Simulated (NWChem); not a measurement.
# BF3 (boron trifluoride): levels of theory compared

Wanted: a comparison of 6 runs (HF/aug-cc-pVDZ, B3LYP/6-31+G*, PBE0/def2-SVP, SVWN5/aug-cc-pVDZ, B3LYP/6-31G*, MP2/aug-cc-pVDZ) of BF3 (boron trifluoride). 

The calculation is run with NWChem 7.3.0.

**Experimental background.**

Boron trifluoride is a planar molecule of $D_{3h}$ symmetry. A compiled B–F distance, obtained from electron diffraction and infrared data, is $1.313$ Å [8].

Compiled vibrational fundamentals for the isotopologue $^{10}$BF$_3$ are $888\ \mathrm{cm^{-1}}$ for $\nu_1$ ($A_1'$), $718\ \mathrm{cm^{-1}}$ for $\nu_2$ ($A_2''$), $1505\ \mathrm{cm^{-1}}$ for $\nu_3$ ($E'$) and $482\ \mathrm{cm^{-1}}$ for $\nu_4$ ($E'$) [6]. In absolute terms the boron mass matters most for $\nu_3$, which lies some $50\ \mathrm{cm^{-1}}$ lower in the more abundant $^{11}$BF$_3$, whereas $\nu_1$ leaves the boron atom at rest and is almost unaffected. Compared with a static calculation, vibrational averaging lengthens the bond by a few thousandths of an ångström, and anharmonicity places the fundamentals about 1–2 % below the harmonic wavenumbers.

The compiled enthalpy of formation of the gas from the elements is $-271.082\ \mathrm{kcal\,mol^{-1}}$ at 0 K [1] and $-1135.95 \pm 0.8\ \mathrm{kJ\,mol^{-1}}$ at 298.15 K [2]. The standard molar entropy of the gas at 298.15 K is given as $254.12\ \mathrm{J\,mol^{-1}\,K^{-1}}$ [5].

Compiled ionisation energies from ultraviolet photoelectron spectroscopy cover four bands. The first, assigned to $1a_2'$, has an adiabatic energy of $15.57 \pm 0.02$ eV and a vertical energy of $15.95 \pm 0.02$ eV [4]. In the same order, the values are $16.30 \pm 0.01$ and $16.67 \pm 0.01$ eV for $1e''$, $16.92 \pm 0.01$ and $17.14 \pm 0.01$ eV for $3e'$, and $18.98 \pm 0.01$ and $19.13 \pm 0.02$ eV for $1a_2''$ [4]. The assignment of the first three bands is disputed: another study gives them to $3e'$, $1a_2'$ and $1e''$, in that order [4]. The gap between adiabatic and vertical energies narrows from $0.38$ eV in the first band to $0.15$ eV in the last.

Vacuum-ultraviolet absorption was measured with synchrotron radiation on gas enriched in $^{10}$B, at pressures up to 101 kPa; the uncertainty of $\pm 0.25$ nm on each peak reflects the spectrometer resolution [3]. The absorption in this range is very weak. Peaks occur at $137.88$, $139.41$ and $140.76$ nm in one band, and at $154.56$, $157.37$ and $159.95$ nm in a second [3]. A third band has peaks at $193.97$, $195.59$, $197.04$, $198.62$, $200.16$, $201.70$ and $203.37$ nm, tentatively read as a vibrational series of a transition that changes the molecular symmetry [3]. Neighbouring peaks in this band are about $0.05$ eV apart; if the reading is right, they mark vibronic levels, and no single one gives the vertical excitation energy. At shorter wavelengths, earlier work quoted in the same paper found its longest-wavelength distinctive feature at 95 nm, with a peak cross section of 45 Mb [3].

The compiled average dipole polarizability of the ground state is $3.31 \times 10^{-24}\ \mathrm{cm^3}$ [7]. This is well above the usual electronic polarizability, about $2.4 \times 10^{-24}\ \mathrm{cm^3}$, and is unsuited to comparison with a purely electronic result.

Compiled nuclear magnetic resonance data give a $^{19}$F shift of $-131$ ppm relative to CFCl$_3$, a $^{11}$B shift of $10$ ppm relative to Et$_2$O·BF$_3$, and a one-bond $^{11}$B–$^{19}$F coupling of $15$ Hz [9].

Sources

[1] a printed reference work, on thermochemical data of barium, beryllium, bismuth, boron compounds
[2] a printed reference work, on standard thermochemical values of elements and compounds
[3] "High-resolution, vacuum-ultraviolet absorption spectrum of boron trifluoride" (2014, arXiv:1410.4737)
[4] a printed reference work, on ultraviolet photoelectron ionization energies of small molecules
[5] a printed reference work, on thermodynamic functions of common elements and compounds
[6] a printed reference work, on vibrational frequencies of planar XY3 molecules and ions
[7] a printed reference work, on average electric dipole polarizabilities of molecules
[8] a printed reference work, on gas-phase structures of small inorganic molecules
[9] a printed reference work, on NMR chemical shifts and coupling constants of heteronuclei

This is context; the session makes no direct comparison.

### Step 1. The structure to begin with

The species is BF3 (4 atoms), meant as a singlet with charge 0. SMILES: `FB(F)F`. The shape is that of a PBE0-D4/def2-TZVP optimisation.

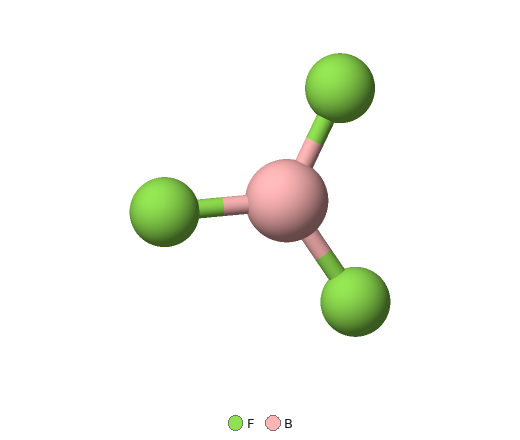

The structure, seen from a chosen angle (fluorine green, boron pink).

### Step 2. Energy and forces at HF/aug-cc-pVDZ (run 1)

Contents of run.py:

```python
from ase import Atoms
from ase.calculators.nwchem import NWChem

atoms = Atoms(['F', 'B', 'F', 'F'], positions=[
    [0.543870, 0.210740, 1.174280],
    [0.000020, -0.000000, 0.000010],
    [-0.265170, -1.223510, -0.389620],
    [-0.278730, 1.012770, -0.784660],
])

calc = NWChem(
    label='bf3',
    theory='scf',
    memory='2200 mb',
    basis='aug-cc-pVDZ',
    basispar='spherical bse',
    scf={'nopen': '0', 'rhf': None, 'thresh': '1e-08', 'maxiter': '80'},
)
atoms.calc = calc

forces = atoms.get_forces()
e = atoms.get_potential_energy()
print(f"E = {e:.6f} eV")
print("forces (eV/A):")
for s, f in zip(atoms.symbols, forces):
    print(f"{s:2s} {f[0]:10.5f} {f[1]:10.5f} {f[2]:10.5f}")
print("dipole (e A):", atoms.get_dipole_moment().round(4))
```

Started as:

```sh
$ export ASE_NWCHEM_COMMAND="nwchem PREFIX.nwi > PREFIX.nwo"
$ python run.py
```

Standard output:

```text
E = -8795.338171 eV
forces (eV/A):
F    -0.02417   -0.00946   -0.05260
B    -0.00067   -0.00005   -0.00036
F     0.01214    0.05471    0.01769
F     0.01270   -0.04515    0.03528
dipole (e A): [0. 0. 0.]
```

The calculator wrote bf3.nwi:

```
title "bf3"

permanent_dir bf3

scratch_dir bf3

start bf3

geometry units angstrom nocenter noautosym noautoz
  F  5.4386999999999996e-01 2.1074000000000001e-01 1.1742800000000000e+00
  B  2.0000000000000002e-05 -0.0000000000000000e+00 1.0000000000000001e-05
  F  -2.6517000000000002e-01 -1.2235100000000001e+00 -3.8962000000000002e-01
  F  -2.7872999999999998e-01 1.0127699999999999e+00 -7.8466000000000002e-01
end

memory 2200 mb

basis spherical bse noprint
   * library aug-cc-pVDZ
end

scf
  nopen 0
  rhf
  thresh 1e-08
  maxiter 80
end

task scf gradient
```

bf3.nwo:

```text
Northwest Computational Chemistry Package (NWChem) 7.3.0
             --------------------------------------------------------

           Job information
           ---------------

    nwchem branch   = 7.3.0
    use scalapack   = T
    input           = bf3.nwi
    prefix          = bf3.
    data base       = bf3/bf3.db
    status          = startup
    nproc           =        1

           Memory information
           ------------------

    heap     =     72089600 doubles =      550.0 Mbytes
    stack    =     72089597 doubles =      550.0 Mbytes
    global   =    144179200 doubles =     1100.0 Mbytes (distinct from heap & stack)
    total    =    288358397 doubles =     2200.0 Mbytes
    verify   = yes
    hardfail = no

[... 119 lines left out ...]
 Convergence threshold     :          1.000E-08
[... 12 lines left out ...]
       Final RHF  results
[... 3 lines left out ...]
      One-electron energy =   -671.497569504023
[... 1 line left out ...]
 Nuclear repulsion energy =    111.109154318702
[... 34 lines left out ...]
                       ROHF Final Molecular Orbital Analysis
[... 281 lines left out ...]
  wavefunction    =   RHF

                         RHF ENERGY GRADIENTS

    atom               coordinates                        gradient
                 x          y          z           x          y          z
   1 F       1.027765   0.398241   2.219067    0.000470   0.000184   0.001023
   2 B       0.000038   0.000000   0.000019    0.000013   0.000001   0.000007
   3 F      -0.501099  -2.312099  -0.736275   -0.000236  -0.001064  -0.000344
   4 F      -0.526723   1.913858  -1.482792   -0.000247   0.000878  -0.000686

                 ----------------------------------------
                 |  Time  |  1-e(secs)   |  2-e(secs)   |
                 ----------------------------------------
                 |  CPU   |       0.00   |       2.10   |
                 ----------------------------------------
                 |  WALL  |       0.00   |       2.10   |
                 ----------------------------------------

 Task  times  cpu:       11.4s     wall:       11.4s
 Total times  cpu:       11.4s     wall:       11.4s
```

It took 12 s on 1 thread of AMD EPYC 9R45 (Zen 5), shared host; peak memory 0.1 GiB.

### Step 3. Energy and gradient at B3LYP/6-31+G(d) (spherical functions) (run 2)

Contents of a.nw:

```
START a
memory total 2200 mb

GEOMETRY units angstroms noautosym nocenter noautoz
 F      0.543870     0.210740     1.174280
 B      0.000020     0.000000     0.000010
 F     -0.265170    -1.223510    -0.389620
 F     -0.278730     1.012770    -0.784660
END

BASIS spherical bse
 * library 6-31+G*
END

DFT
 xc b3lyp
 grid xfine
 convergence energy 1e-08
 iterations 100
 mulliken
 print low
END

TASK dft gradient
```

Started as:

```sh
$ nwchem a.nw > a.out
```

Standard output:

```text
[...]
 d= 0,ls=0.0,diis     1   -324.4785222911 -4.36D+02  1.67D-02  9.09D-01     0.7
[...]
 d= 0,ls=0.0,diis     7   -324.5760812358 -2.17D-10  1.16D-07  1.12D-10     4.4
         Total DFT energy =     -324.576081235846
      One electron energy =     -671.433152577286
           Coulomb energy =      271.296036106495
    Exchange-Corr. energy =      -35.548119083757
 Nuclear repulsion energy =      111.109154318702
[...]
      Total Density - Mulliken Population Analysis
     ---------------------------------------------
    Atom       Charge   Shell Charges
 -----------   ------   -------------------------------------------------------
    1 F    9     9.40   2.00  0.94  3.34  0.99  1.85  0.05  0.21  0.01
    2 B    5     3.81   2.00  0.47  1.35 -0.11 -0.16  0.01  0.01  0.24
    3 F    9     9.40   2.00  0.94  3.34  0.99  1.85  0.05  0.21  0.01
    4 F    9     9.40   2.00  0.94  3.34  0.99  1.85  0.05  0.21  0.01
[...]
                         DFT ENERGY GRADIENTS
    atom               coordinates                        gradient
                 x          y          z           x          y          z
   1 F       1.027765   0.398241   2.219067   -0.004719  -0.001827  -0.010184
   2 B       0.000038   0.000000   0.000019    0.000011   0.000002   0.000008
   3 F      -0.501099  -2.312099  -0.736275    0.002295   0.010611   0.003374
   4 F      -0.526723   1.913858  -1.482792    0.002413  -0.008786   0.006802
 Task  times  cpu:        5.7s     wall:        5.7s
 Total times  cpu:        5.7s     wall:        5.7s
```

Wall time 6.3 s (1 thread of AMD EPYC 9R45 (Zen 5), shared host); peak memory 0.12 GiB.

Runs 3 to 5 aren't shown in full; the table further down has their settings and results.

### Step 4. Energy and forces at MP2/aug-cc-pVDZ (run 6)

Contents of a.nw:

```
START a
TITLE "BF3 gradient"
memory total 2200 mb
charge 0
GEOMETRY units angstrom noautosym nocenter noautoz
 F      0.543870     0.210740     1.174280
 B      0.000020     0.000000     0.000010
 F     -0.265170    -1.223510    -0.389620
 F     -0.278730     1.012770    -0.784660
END
BASIS spherical bse
 * library aug-cc-pVDZ
END
SCF
 singlet
 rhf
 thresh 1e-08
 maxiter 80
 print low
END
MP2
 freeze core 4
 tight
END
TASK mp2 gradient
```

Started as:

```sh
$ nwchem a.nw > a.out
```

Standard output:

```text
[...]
  functions       =    92
[...]
  wavefunction    = RHF
[...]
         Total SCF energy =   -323.222718731739
      One-electron energy =   -671.497569503959
      Two-electron energy =    237.165696453517
 Nuclear repulsion energy =    111.109154318702
        Time for solution =      9.0s
[...]
          Total MP2 energy          -323.904677124825
[...]
                         mp2 ENERGY GRADIENTS
    atom               coordinates                        gradient
                 x          y          z           x          y          z
   1 F       1.027765   0.398241   2.219067   -0.011422  -0.004424  -0.024657
   2 B       0.000038   0.000000   0.000019    0.000011   0.000001   0.000007
   3 F      -0.501099  -2.312099  -0.736275    0.005563   0.025692   0.008177
   4 F      -0.526723   1.913858  -1.482792    0.005849  -0.021269   0.016473
[...]
```

It took 24 s on 1 thread of AMD EPYC 9R45 (Zen 5), shared host; peak memory 0.3 GiB.

### Step 5. All runs side by side

| run | level | iteration cap | module | energy (Eh) | largest force (eV/Å) | wall time |
| --- | --- | --- | --- | --- | --- | --- |
| 1 | HF/aug-cc-pVDZ | 80 | scf | -323.222719 | 0.059 | 12 s |
| 2 | B3LYP/6-31+G* (spherical functions) | 100 | dft | -324.576081 | 0.585 | 6.3 s |
| 3 | PBE0/def2-SVP | 100 | dft | -323.993664 | 0.044 | 3.9 s |
| 4 | SVWN5/aug-cc-pVDZ | 100 | dft | -322.424650 | 0.563 | 7.8 s |
| 5 | B3LYP/6-31G* (spherical functions) | 100 | dft | -324.548992 | 0.388 | 4.5 s |
| 6 | MP2/aug-cc-pVDZ | 80 | mp2 | -323.904677 | 1.416 | 24 s |

### Step 6. Results

| quantity | value |
| --- | --- |
| run 6: total energy | -323.90468 Eh |
| run 6: dipole moment (of the density that the program reports) | 0.00 D |
| run 6: correlation energy (4 core orbitals frozen) | -682.0 mEh |
| run 6: largest force on an atom | 1.416 eV/Å |

Totals of different functionals can't be ranked against each other. All runs together took 59 s, the longest 24 s.
